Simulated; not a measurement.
# Si on an As site in GaAs, part 2 of 3

Aim: make a Si on an As site in a supercell of 32 atoms of GaAs, relax it, in the charges 0, -1, and find its formation energy, moment and surroundings.

DFT PBEsol, scalar-relativistic, plane waves, PAW. The steps go on from the part before.

## 6. Dielectric tensors of the host

input.yaml

```yaml
crystal:
  lattice:
    - [0.0, 2.8289763854, 2.8289763854]
    - [2.8289763854, 0.0, 2.8289763854]
    - [2.8289763854, 2.8289763854, 0.0]
  atoms:
    - { symbol: Ga, position: [0.0, 0.0, 0.0] }
    - { symbol: As, position: [0.75, 0.75, 0.75] }
basis:
  ecutwfc: 420
kpoints:
  mp_grid: { grid: [8, 8, 8] }
hamiltonian:
  xc: pbesol
scf:
  occupations: { method: fixed }
output: {}
phonons:
  method: dfpt
  dielectric: true
  rigid_motions: translations
```

Started as:

```bash
$ dft run input.yaml --threads 4 --pin off --max-ram 8192MiB --backend cpu --events-out ev --progress --plain --runs-dir out
```

Standard output:

```text
Warning: RAYON_NUM_THREADS=4 ignored (pool sized by the plan → 4); use --threads N
Engine: dft, x86_64-unknown-linux-gnu
Pseudopotentials: kind: paw
Pseudopotential: Ga, paw, valence charge 13, recommended cutoff 420 eV (normal), Ga.paw
Pseudopotential: As, paw, valence charge 15, recommended cutoff 420 eV (normal), As.paw
Functional definition: PBEsol
  exchange = pbesol_x
  correlation = pbesol_c
Crystal: 2 atoms, lattice volume = 45.281 Å³
Basis set: ecut = 420 eV, 893 PW (Γ), exchange–correlation on 54×54×54 points (8 copies of the dense FFT grid, shifted against one another)
Bands: 18, of which v1, the nominal top of the filled ones, is band 14 counted from 1 (13 counted from 0)
Symmetry: 24 space group operations
k-points: 95 of 512 (irreducible under 4 space group operations, time reversal used)
Non-local potential: Ga, projectors of the file, l = 0: 2, l = 1: 2, l = 2: 3, l = 3: 1
Non-local potential: As, projectors of the file, l = 0: 2, l = 1: 2, l = 2: 3, l = 3: 1
PAW form: soft (Blöchl's): semilocal exchange-correlation on the pseudo side does not see the compensation charge
PAW frozen core: Ga, regenerated for the run's functional, and the local potential with it (the file was generated under x = pbe(κ = 0.804, μ = 0.2195149727645171), c = pbe(β = 0.06672455060314922))
PAW frozen core: As, regenerated for the run's functional, and the local potential with it (the file was generated under x = pbe(κ = 0.804, μ = 0.2195149727645171), c = pbe(β = 0.06672455060314922))
PAW one-centre angular grid: Ga, 590 points (default); XC on 64 Gauss nodes
PAW one-centre angular grid: As, 590 points (default); XC on 64 Gauss nodes
Initial density: superposition of atomic densities (neutral atoms: chi_scale 0, normalization atom), corrected by the library's trained network
Initial wavefunctions: pseudopotential atomic-orbital guess
Functional: x = pbesol(κ = 0.804, μ = 0.12345679012345678), c = pbesol(β = 0.046)
SCF iter   1: F=—  HF=-8556.857988 eV  |F-HF|=—  |Δ(HF+E_count)|=         —  Δρ=3.22e-3  dr2=7.66e-3  ethr=1.77e-3  ⟨swp⟩=4.8  Hψ=7154  notcnv=0  defer=146
preconditioner: auto → none  [insulator: Δε(μ)=0.412 eV  Ē_g=15.391 eV  n_scr=14 (ndim 8)  ℏωp=23.4 eV  f_vac=0.089  ε∞_Penn≈3.3]
SCF iter   2: F=—  HF=-8556.854833 eV  |F-HF|=—  |Δ(HF+E_count)|=   3.15e-3  Δρ=1.17e-3  dr2=5.98e-4  ethr=2.74e-5  ⟨swp⟩=2.3  Hψ=3253  notcnv=0  defer=179
SCF iter   3: F=—  HF=-8556.854850 eV  |F-HF|=—  |Δ(HF+E_count)|=   1.65e-5  Δρ=4.39e-4  dr2=9.05e-5  ethr=2.13e-6  ⟨swp⟩=2.0  Hψ=2765  notcnv=0  defer=180
SCF iter   4: F=—  HF=-8556.854852 eV  |F-HF|=—  |Δ(HF+E_count)|=   2.18e-6  Δρ=2.09e-4  dr2=1.21e-5  ethr=3.23e-7  ⟨swp⟩=2.0  Hψ=2695  notcnv=0  defer=178
SCF iter   5: F=—  HF=-8556.854854 eV  |F-HF|=—  |Δ(HF+E_count)|=   1.90e-6  Δρ=3.92e-5  dr2=3.89e-7  ethr=4.34e-8  ⟨swp⟩=2.0  Hψ=2565  notcnv=0
SCF iter   6: F=—  HF=-8556.854855 eV  |F-HF|=—  |Δ(HF+E_count)|=   1.24e-6  Δρ=3.54e-6  dr2=4.24e-9  ethr=1.39e-9  ⟨swp⟩=2.0  Hψ=2075  notcnv=0
SCF iter   7: F=—  HF=-8556.854855 eV  |F-HF|=—  |Δ(HF+E_count)|=  7.33e-10  Δρ=9.99e-7  dr2=2.32e-10  ethr=1.51e-11  ⟨swp⟩=2.0  Hψ=3040  notcnv=0
SCF iter   8: F=-8556.854855 eV  HF=-8556.854855 eV  |F-HF|=7.28e-12  |Δ(HF+E_count)|=  4.35e-10  Δρ=1.84e-7  dr2=7.17e-12  ethr=1.00e-12  ⟨swp⟩=6.9  Hψ=9096  notcnv=0
SCF 1 converged in 8 iterations: F = -8556.854855 eV  dr2 = 7.17e-12
DFPT response loops at Γ: preconditioner auto → none (the input reference at scf.mixing.eps_inf says where Resta's filter doesn't serve); β = 0.50; Broyden in place of MSR1
── the response to a field inside a basis, on 10×10×10 k-points: an SCF that follows is theirs, and a resumed run solves both again ──
Bands: 15, of which v1, the nominal top of the filled ones, is band 14 counted from 1 (13 counted from 0)
k-points: 110
Initial density: handed on by an earlier stage of this run
Initial wavefunctions: pseudopotential atomic-orbital guess (no wavefunctions were taken with the density)
Eigensolver: Dense (110 Hₖ)
SCF iter   1: F=—  HF=-8556.858078 eV  |F-HF|=—  |Δ(HF+E_count)|=         —  Δρ=2.05e-4  dr2=2.32e-5  ethr=1.00e-1
preconditioner: auto → none  [insulator: Δε(μ)=0.453 eV  Ē_g=12.961 eV  n_scr=14 (ndim 8)  ℏωp=23.4 eV  f_vac=0.071  ε∞_Penn≈4.3]
SCF iter   2: F=—  HF=-8556.858071 eV  |F-HF|=—  |Δ(HF+E_count)|=   6.87e-6  Δρ=1.07e-4  dr2=3.03e-6  ethr=8.29e-8
SCF iter   3: F=—  HF=-8556.858071 eV  |F-HF|=—  |Δ(HF+E_count)|=   1.81e-7  Δρ=3.34e-5  dr2=4.08e-7  ethr=1.08e-8
SCF iter   4: F=-8556.858071 eV  HF=-8556.858071 eV  |F-HF|=1.78e-8  |Δ(HF+E_count)|=   1.09e-8  Δρ=4.78e-6  dr2=1.07e-8  ethr=1.46e-9
SCF 1 converged in 4 iterations: F = -8556.858071 eV  dr2 = 1.07e-8
DFPT response loops at Γ: mixed as the last ones told, above
WARN: field response: ε∞ stands inside a basis, on 10×10×10 points; the force constants stand on the 8×8×8 k-mesh, whose period is 8.69 times the interband length at k = (0.0000, 0.0000, 0.0000), direct gap 0.425 eV, under 14: take them and everything formed from them as unconverged, and compare with a denser kpoints.mp_grid
SCF converged after 8 iterations
Free energy (F): -8556.854855 eV
Harris-Foulkes:  -8556.854855 eV  (|F-HF|=7.28e-12)
Internal energy: -8556.854855 eV  (E = F + TS)
E sigma→0 (E₀):  -8556.854855 eV
Fermi energy:    8.020788 eV
--- Per-component energies (eV) ---
  E_band       = -316.933911
  E_kinetic    = 219.371061
  E_local      = -3922.182390  (includes V_loc(G=0)·N_el)
  E_nonlocal   = -242.275850
  E_hartree    = 1973.089669
  E_xc         = -147.221760
  E_vxc        = -137.405958  (∫ρ·V_xc dr)
  E_paw        = -3742.765552  (= ΣΔE_a)
  E_vpaw       = -180.619794  (= ΣTr[D̂ρ^β])
  E_aug_tail   = -0.000137  (compensation charges beyond the density's cutoff)
  E_ewald      = -2696.699302
  E_core_change = 1.829407  (= ΣΔE_core)
  E_smearing   = -0.000000  (= −TS)
  E_closure    = 0.000000  (closes the sum)
  Σ components = -8556.854855   (vs F -8556.854855, Δ=0.00e0)
--- Band table (eV; the first three rows and the last of 95) ---
  k-point 0: bands = ["-27.1444", "-27.1444", "-27.1444", "-27.1345", "-27.1345", "-6.7612", "-6.7612", "-6.7612", "-6.6825", "-6.6825", "-4.7156", "8.0208", "8.0208", "8.0208", "8.4453", "11.7196", "11.7196", "11.7196"]
  k-point 1: bands = ["-27.1444", "-27.1443", "-27.1443", "-27.1345", "-27.1345", "-6.7750", "-6.7577", "-6.7577", "-6.6827", "-6.6827", "-4.5328", "6.0304", "7.7839", "7.7839", "9.5473", "12.0677", "12.0677", "12.1537"]
  k-point 2: bands = ["-27.1443", "-27.1440", "-27.1440", "-27.1344", "-27.1344", "-6.8050", "-6.7499", "-6.7499", "-6.6822", "-6.6822", "-4.0227", "3.8596", "7.3415", "7.3415", "9.3986", "12.5825", "12.5825", "13.8836"]
  k-point 94: bands = ["-27.1442", "-27.1438", "-27.1426", "-27.1347", "-27.1339", "-6.8611", "-6.7298", "-6.7170", "-6.6932", "-6.6789", "-2.1554", "1.3827", "4.4634", "4.6550", "12.6043", "12.6495", "13.3586", "13.9717"]
--- Phonons (Γ-DFPT): 2 representative perturbations + reference, on 95 of 512 k-points (Σ response iterations 6) ---
  k mesh reduced under 4 symmetry operations, with k and −k counted as one. Each operation leaves every solved perturbation unchanged. A smaller set is not considered because the run solves the response to a homogeneous field
  ASR residual: 1.849e-5 → 0.000e0 eV/Å²; symmetrization residual: 9.617e-6 eV/Å²
  ASR residual per site (eV/Å²): 1.85e-5 5.19e-6
  Γ frequencies (cm⁻¹): 0.00 0.00 0.00 262.89 262.89 262.89
  ε∞ (high-frequency dielectric tensor):
       14.247462     0.000000     0.000000
        0.000000    14.247462     0.000000
        0.000000     0.000000    14.247462
  ε⁰ (static dielectric tensor: ions relaxed, cell fixed):
       16.195212     0.000000     0.000000
        0.000000    16.195212     0.000000
        0.000000     0.000000    16.195212
  ε⁰ − ε∞ (ionic part):
        1.947750    -0.000000    -0.000000
       -0.000000     1.947750    -0.000000
       -0.000000    -0.000000     1.947750
  softest optical mode at Γ: 262.89 cm⁻¹; the repairs (sum rule, projections) moved no ω² at Γ by more than (0.55 cm⁻¹)²
  Born effective charges Z* (e; rows j = field, columns β = displacement):
    site 0:
         2.11509   -0.00000    0.00000
        -0.00000    2.11509   -0.00000
        -0.00000   -0.00000    2.11509
    site 1:
        -2.11509    0.00000   -0.00000
         0.00000   -2.11509    0.00000
         0.00000    0.00000   -2.11509
  Z* charge neutrality: 3.860e-5 e pre-enforcement
  solved inside a basis spanned on kpoints, on 10×10×10 k-points transformed towards the longest dipole: ε∞ is read to err by 4.1e-2, Z* by 1.6e-2 e (field_mesh: kpoints solves on kpoints); Z* is corrected for what the basis lacks
  optical modes at Γ without the LO–TO term, one row a degenerate level:
      ω (cm⁻¹)  modes    IR ((D/Å)²/amu)
        262.89      3             8.5736
  optical modes at Γ + LO–TO along q̂ = [1.0000, 0.0000, 0.0000]:
      ω (cm⁻¹)  modes    IR ((D/Å)²/amu)
        262.89      2             5.7157
        280.28      1             2.8579
  optical modes at Γ + LO–TO along q̂ = [0.0000, 1.0000, 0.0000]:
      ω (cm⁻¹)  modes    IR ((D/Å)²/amu)
        262.89      2             5.7157
        280.28      1             2.8579
  optical modes at Γ + LO–TO along q̂ = [0.0000, 0.0000, 1.0000]:
      ω (cm⁻¹)  modes    IR ((D/Å)²/amu)
        262.89      2             5.7157
        280.28      1             2.8579
```

Run time: 28 s. Hardware: 4 threads of Intel Xeon at 2.10GHz (Emerald Rapids), shared host; peak memory 0.74 GiB.

The static tensor (mean 16.20) goes into the defect inputs, where it screens the image charges.

## 7. Reference: the perfect crystal in the supercell

input.yaml

```yaml
crystal:
  lattice:
    - [-5.6579527708, -5.6579527708, 5.6579527708]
    - [5.6579527708, -5.6579527708, -5.6579527708]
    - [5.6579527708, 5.6579527708, 5.6579527708]
  atoms:
    - { symbol: Ga, position: [0.25, 0.0, 0.75] }
    - { symbol: Ga, position: [0.0, 0.0, 0.0] }
    - { symbol: Ga, position: [0.5, 0.75, 0.75] }
    - { symbol: Ga, position: [0.25, 0.75, 0.0] }
    - { symbol: Ga, position: [0.0, 0.75, 0.25] }
    - { symbol: Ga, position: [0.75, 0.0, 0.25] }
    - { symbol: Ga, position: [0.5, 0.0, 0.5] }
    - { symbol: Ga, position: [0.0, 0.25, 0.75] }
    - { symbol: Ga, position: [0.75, 0.5, 0.75] }
    - { symbol: Ga, position: [0.5, 0.5, 0.0] }
    - { symbol: Ga, position: [0.25, 0.5, 0.25] }
    - { symbol: Ga, position: [0.0, 0.5, 0.5] }
    - { symbol: Ga, position: [0.75, 0.75, 0.5] }
    - { symbol: Ga, position: [0.75, 0.25, 0.0] }
    - { symbol: Ga, position: [0.5, 0.25, 0.25] }
    - { symbol: Ga, position: [0.25, 0.25, 0.5] }
    - { symbol: As, position: [0.25, 0.75, 0.75] }
    - { symbol: As, position: [0.0, 0.75, 0.0] }
    - { symbol: As, position: [0.5, 0.5, 0.75] }
    - { symbol: As, position: [0.25, 0.5, 0.0] }
    - { symbol: As, position: [0.0, 0.5, 0.25] }
    - { symbol: As, position: [0.75, 0.75, 0.25] }
    - { symbol: As, position: [0.5, 0.75, 0.5] }
    - { symbol: As, position: [0.0, 0.0, 0.75] }
    - { symbol: As, position: [0.75, 0.25, 0.75] }
    - { symbol: As, position: [0.5, 0.25, 0.0] }
    - { symbol: As, position: [0.25, 0.25, 0.25] }
    - { symbol: As, position: [0.0, 0.25, 0.5] }
    - { symbol: As, position: [0.75, 0.5, 0.5] }
    - { symbol: As, position: [0.75, 0.0, 0.0] }
    - { symbol: As, position: [0.5, 0.0, 0.25] }
    - { symbol: As, position: [0.25, 0.0, 0.5] }
basis:
  ecutwfc: 420
  xc_grid: 2
kpoints:
  mp_grid: { grid: [3, 3, 3], shift: [0.0, 0.0, 0.0] }
hamiltonian:
  xc: pbesol
scf:
  occupations: { method: gaussian, width: 0.02 }
output:
  forces: true
  stress: true
  eigenvalues: true
```

Started as:

```bash
$ dft run input.yaml --threads 4 --pin off --max-ram 8192MiB --backend cpu --events-out ev --progress --plain --runs-dir out
```

Standard output (excerpt; [...] marks lines left out):

```text
Warning: RAYON_NUM_THREADS=4 ignored (pool sized by the plan → 4); use --threads N
[...]
[... 4 set-up lines as earlier in the session ...]
[...]
Crystal: 32 atoms, lattice volume = 724.499 Å³
[...]
  atom   4  Ga    -0.00000000    -0.00000000    -0.00000000
  atom   5  Ga    -0.00000000    -0.00000000    -0.00000000
  atom   6  Ga    -0.00000000    -0.00000000    -0.00000000
  atom   7  Ga    -0.00000000    -0.00000000    -0.00000000
  atom   8  Ga    -0.00000000    -0.00000000    -0.00000000
[...]
--- Stress (GPa, compression-positive) ---
        0.021988       0.000000      -0.000000
       -0.000000       0.021988       0.000000
        0.000000       0.000000       0.021988
  P = ⅓ Tr σ = 0.0220 GPa (0.220 kbar)
--- Band table (eV) ---
[...]
```

It took 44 s on 4 threads of Intel Xeon at 2.10GHz (Emerald Rapids), shared host; peak memory 3.2 GiB.

The supercell's rows, in vectors of the relaxed cell: 1 1 -3; -3 1 1; 1 1 1.

## 8. Making the defect

The atom at (0.250, 0.750, 0.750) of the supercell is replaced. A small random displacement (spread 0.06 Å) lets the symmetry of the site break. Its neighbours are 4 Ga at 2.45 Å.

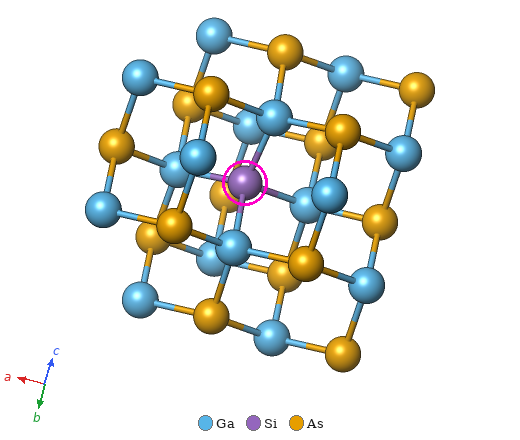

The defect cell at the start, seen from a free direction (gallium blue, silicon purple, arsenic amber). The defect atom is ringed. Each atom of the cell is drawn once, in a box centred on the defect.

## 9. Charge state 0

input.yaml, as its differences from that of step 7:

```diff
@@ -6,6 +6,6 @@
   atoms:
-    - { symbol: Ga, position: [0.25, 0.0, 0.75] }
+    - { symbol: Ga, position: [0.2548985848, 0.006121004, 0.7537933791], spin: 0.2 }
     - { symbol: Ga, position: [0.0, 0.0, 0.0] }
-    - { symbol: Ga, position: [0.5, 0.75, 0.75] }
-    - { symbol: Ga, position: [0.25, 0.75, 0.0] }
+    - { symbol: Ga, position: [0.4963586429, 0.7506646649, 0.7457483484], spin: 0.2 }
+    - { symbol: Ga, position: [0.2378691237, 0.7369888709, -0.0171552703], spin: 0.2 }
     - { symbol: Ga, position: [0.0, 0.75, 0.25] }
@@ -17,3 +17,3 @@
     - { symbol: Ga, position: [0.25, 0.5, 0.25] }
-    - { symbol: Ga, position: [0.0, 0.5, 0.5] }
+    - { symbol: Ga, position: [0.0056749144, 0.5183969845, 0.5177322604], spin: 0.2 }
     - { symbol: Ga, position: [0.75, 0.75, 0.5] }
@@ -22,3 +22,3 @@
     - { symbol: Ga, position: [0.25, 0.25, 0.5] }
-    - { symbol: As, position: [0.25, 0.75, 0.75] }
+    - { symbol: Si, position: [0.2635606921, 0.7622542111, 0.7629285941], spin: 0.2 }
     - { symbol: As, position: [0.0, 0.75, 0.0] }
@@ -38,2 +38,10 @@
     - { symbol: As, position: [0.25, 0.0, 0.5] }
+  host:
+    lattice:
+      - [0.0, 2.8289763854, 2.8289763854]
+      - [2.8289763854, 0.0, 2.8289763854]
+      - [2.8289763854, 2.8289763854, 0.0]
+    atoms:
+      - { symbol: Ga, position: [0.0, 0.0, 0.0] }
+      - { symbol: As, position: [0.75, 0.75, 0.75] }
 basis:
@@ -49,3 +57,17 @@
   forces: true
-  stress: true
+  stress: false
   eigenvalues: true
+  populations: true
+  charged_corrections:
+    defect_position: [0.25, 0.75, 0.75]
+    epsilon: [[16.1952, 0.0, 0.0], [0.0, 16.1952, 0.0], [0.0, 0.0, 16.1952]]
+  write_density: true
+  write_potential: true
+  elf: true
+  volumetric_format: npy
+magnetization:
+  spin_polarized: true
+relax:
+  adjacent_minimum: "off"
+  f_tol: 0.025
+  max_steps: 45
```

Started as:

```bash
$ dft run input.yaml --threads 4 --pin off --max-ram 8192MiB --backend cpu --events-out ev --progress --plain --runs-dir out
```

Standard output (excerpt; [...] marks lines left out):

```text
Warning: RAYON_NUM_THREADS=4 ignored (pool sized by the plan → 4); use --threads N
[...]
[... 2 set-up lines as earlier in the session ...]
Pseudopotential: Si, paw, valence charge 4, recommended cutoff 420 eV (normal), Si.paw
[... 2 set-up lines as earlier in the session ...]
[...]
Crystal: 32 atoms, lattice volume = 724.499 Å³
[...]
WARN: the starting moments were not kept: the SCF closed with an absolute magnetisation of 7.5e-4 μB, where they sum to 1 μB in size (5 sites). That is at most 0.1 of that sum. Measured as dr2_m measures the in/out step, that magnetisation stands 9.9e-9 eV from none, at or under the [...]
relax step   2: F+E_penalty+E_count = -132717.00878246 eV  Δ(F+E_penalty+E_count) = -1.748e-1 eV  max|allowed force component| = 2.289e-1 eV/Å  Δτ_max = 0.0856 Å  (6 SCF iters, dr2 threshold 3.98e-5 eV, accepted)
[...]
spin=Collinear: Resta preconditioning applied to the charge; magnetization (m = ρ↑ − ρ↓) channel mixes plain (no charge-response kernel on spin).
SCF iter   2: F=—  HF=-132717.025923 eV  |F-HF|=—  |Δ(HF+E_count)|=   1.06e-3  Δρ=1.07e-3 (↑5.69e-4 ↓1.07e-3)  dr2=4.28e-3  dr2_m=2.42e-3  M=0.000 μB ∫|m|=0.006 μB  β_m=0.65  ethr=1.88e-6  ⟨swp⟩=1.0  Hψ=8484  notcnv=0  defer=1080
```

## 10. The output, continued: Si on a As site (c), charge +0, atoms relaxed at the host's cell

Output, continued (excerpt; [...] marks lines left out):

```text
SCF iter   3: F=—  HF=-132717.026954 eV  |F-HF|=—  |Δ(HF+E_count)|=   1.03e-3  Δρ=4.25e-5 (↑4.25e-5 ↓3.90e-5)  dr2=4.19e-5  dr2_m=3.71e-7  M=0.000 μB ∫|m|=0.001 μB  β_m=0.68  ethr=9.79e-7  ⟨swp⟩=2.0  Hψ=8616  notcnv=0  defer=1080
[...]
relax step   3: F+E_penalty+E_count = -132717.02693489 eV  Δ(F+E_penalty+E_count) = -1.815e-2 eV  max|allowed force component| = 8.695e-3 eV/Å  Δτ_max = 0.0513 Å  (6 SCF iters, dr2 threshold 3.28e-6 eV, accepted)
[...]
  atom   2  Ga    -0.00359106     0.00327807     0.00032313
  atom   3  Ga     0.00345880    -0.00007436     0.00714919
  atom   4  Ga    -0.00081314    -0.00425178     0.00653974
  atom   5  Ga     0.00121510    -0.00050126     0.00538200
  atom   6  Ga     0.00069573     0.00148597     0.00238814
  atom   7  Ga    -0.00372343     0.00183087    -0.00027448
  atom   8  Ga     0.00141229     0.00025798    -0.00027594
[...]
--- Band table (eV; the first three rows and the last of 28) ---
[...]
```

## 11. More of the same log: Si on a As site (c), charge +0, atoms relaxed at the host's cell

Output, continued (excerpt; [...] marks lines left out):

```text
[...]
--- Relaxed structure (4 steps of the walk, 4 accepted, 0 SCFs on fresh bases) ---
  F+E_penalty+E_count = -132717.02693496 eV   max|allowed force component| = 8.692e-3 eV/Å
  atoms:
    - { symbol: Ga, position: [0.25038017221865944, -0.005940417459412012, 0.7506084883078638] }
    - { symbol: Ga, position: [0.0004747597116135544, 0.00039787784487726476, -4.171170536416587e-5] }
[...]
    - { symbol: As, position: [0.7504512370025, 0.2509271555629556, 0.7505495298397248] }
    - { symbol: As, position: [0.4990950358560221, 0.2505245895160556, -0.0008193861008828907] }
    - { symbol: As, position: [0.2504274004070562, 0.25088913808686186, 0.2505089286556267] }
    - { symbol: As, position: [-0.0005685724643002266, 0.25136824404522906, 0.4995370707819491] }
    - { symbol: As, position: [0.7506224989734832, 0.4998671426568069, 0.49962926922197226] }
```

## 12. The output, continued: Si on a As site (c), charge +0, atoms relaxed at the host's cell

Output, continued (excerpt; [...] marks lines left out):

```text
    - { symbol: As, position: [0.7496285560073614, -0.0008101357629425876, -0.0010492093619002274] }
    - { symbol: As, position: [0.49884732953328564, -0.0007742323096359971, 0.2497512199768894] }
    - { symbol: As, position: [0.2502940733896439, 0.001475096325395872, 0.5017463587145383] }
--- Löwdin populations: 32 sites ---
  site symbol       q [e]    m [muB]
     0     Ga     13.0167    -0.0000
     1     Ga     12.9635    -0.0000
[...]
    19     As     14.9813     0.0000
    20     As     14.9813    -0.0000
    21     As     14.9904     0.0000
    22     As     14.9812     0.0000
    23     As     14.9813     0.0000
    24     As     14.9905     0.0000
    25     As     14.9813     0.0000
    26     As     14.9906     0.0000
    27     As     14.9813    -0.0000
    28     As     14.9814     0.0000
    29     As     14.9812     0.0000
    30     As     14.9813    -0.0000
    31     As     14.9813     0.0000
  spilling = 0.001475 (of n_electrons = 437.000000)
```

It took 22 min on 4 threads of Intel Xeon at 2.10GHz (Emerald Rapids), shared host; peak memory 5.9 GiB.

Relaxation path:

| step | energy from step 1 (eV/cell) | largest force component (eV/Å) |
| --- | --- | --- |
| 1 | 0.0000 | 0.7976 |
| 2 | -0.1748 | 0.2289 |
| 3 | -0.1929 | 0.0087 |
| 4 | -0.1929 | 0.0087 |

Step 1 is the start. Step 4 solves the same geometry again.

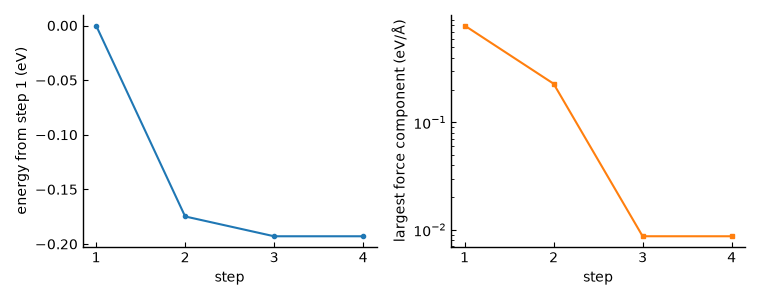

Energy and largest force along the relaxation.

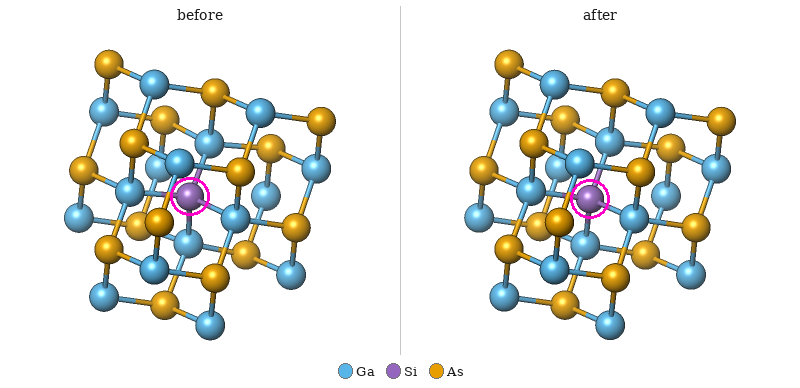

The structure before (left) and after (right), drawn at the same scale. Each atom of the cell is drawn once, at one copy chosen for all pictures, so bonds across the cell's faces may be missing.

Largest move: Ga12, 0.13 Å.

For the maps the cell is shifted so that the defect's site lies at its middle.

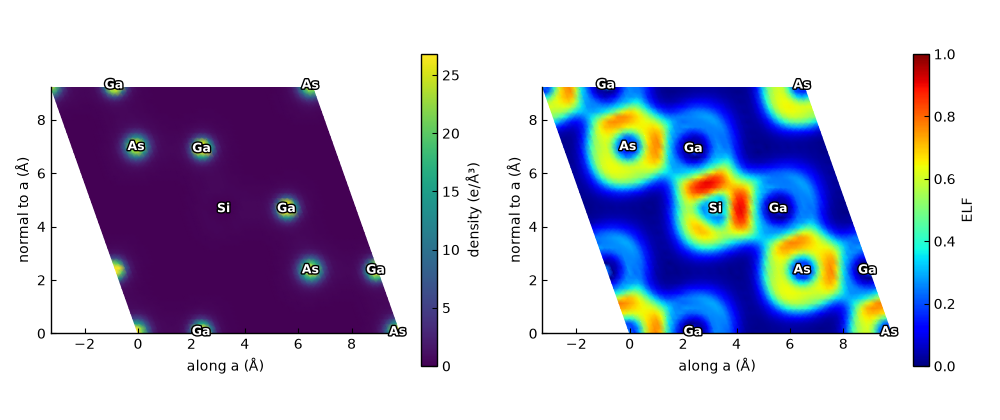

Density (left) and ELF (right) in a lattice plane of the grid's cell (edges 9.80 and 9.80 Å, at 0.506 of the third edge), which holds Ga and Si and As. Only atoms in the plane are labelled; the density scale stops at 26.81 e/Å³. Both are smooth fields of the valence electrons: close to the nuclei they are not physical.

Maxima of ELF outside the ion cores: 0.91 on the Si–Ga line, 0.9 Å from Si; 0.79 on the As–Ga line, 1.1 Å from As.

[end of part 2 of 3]
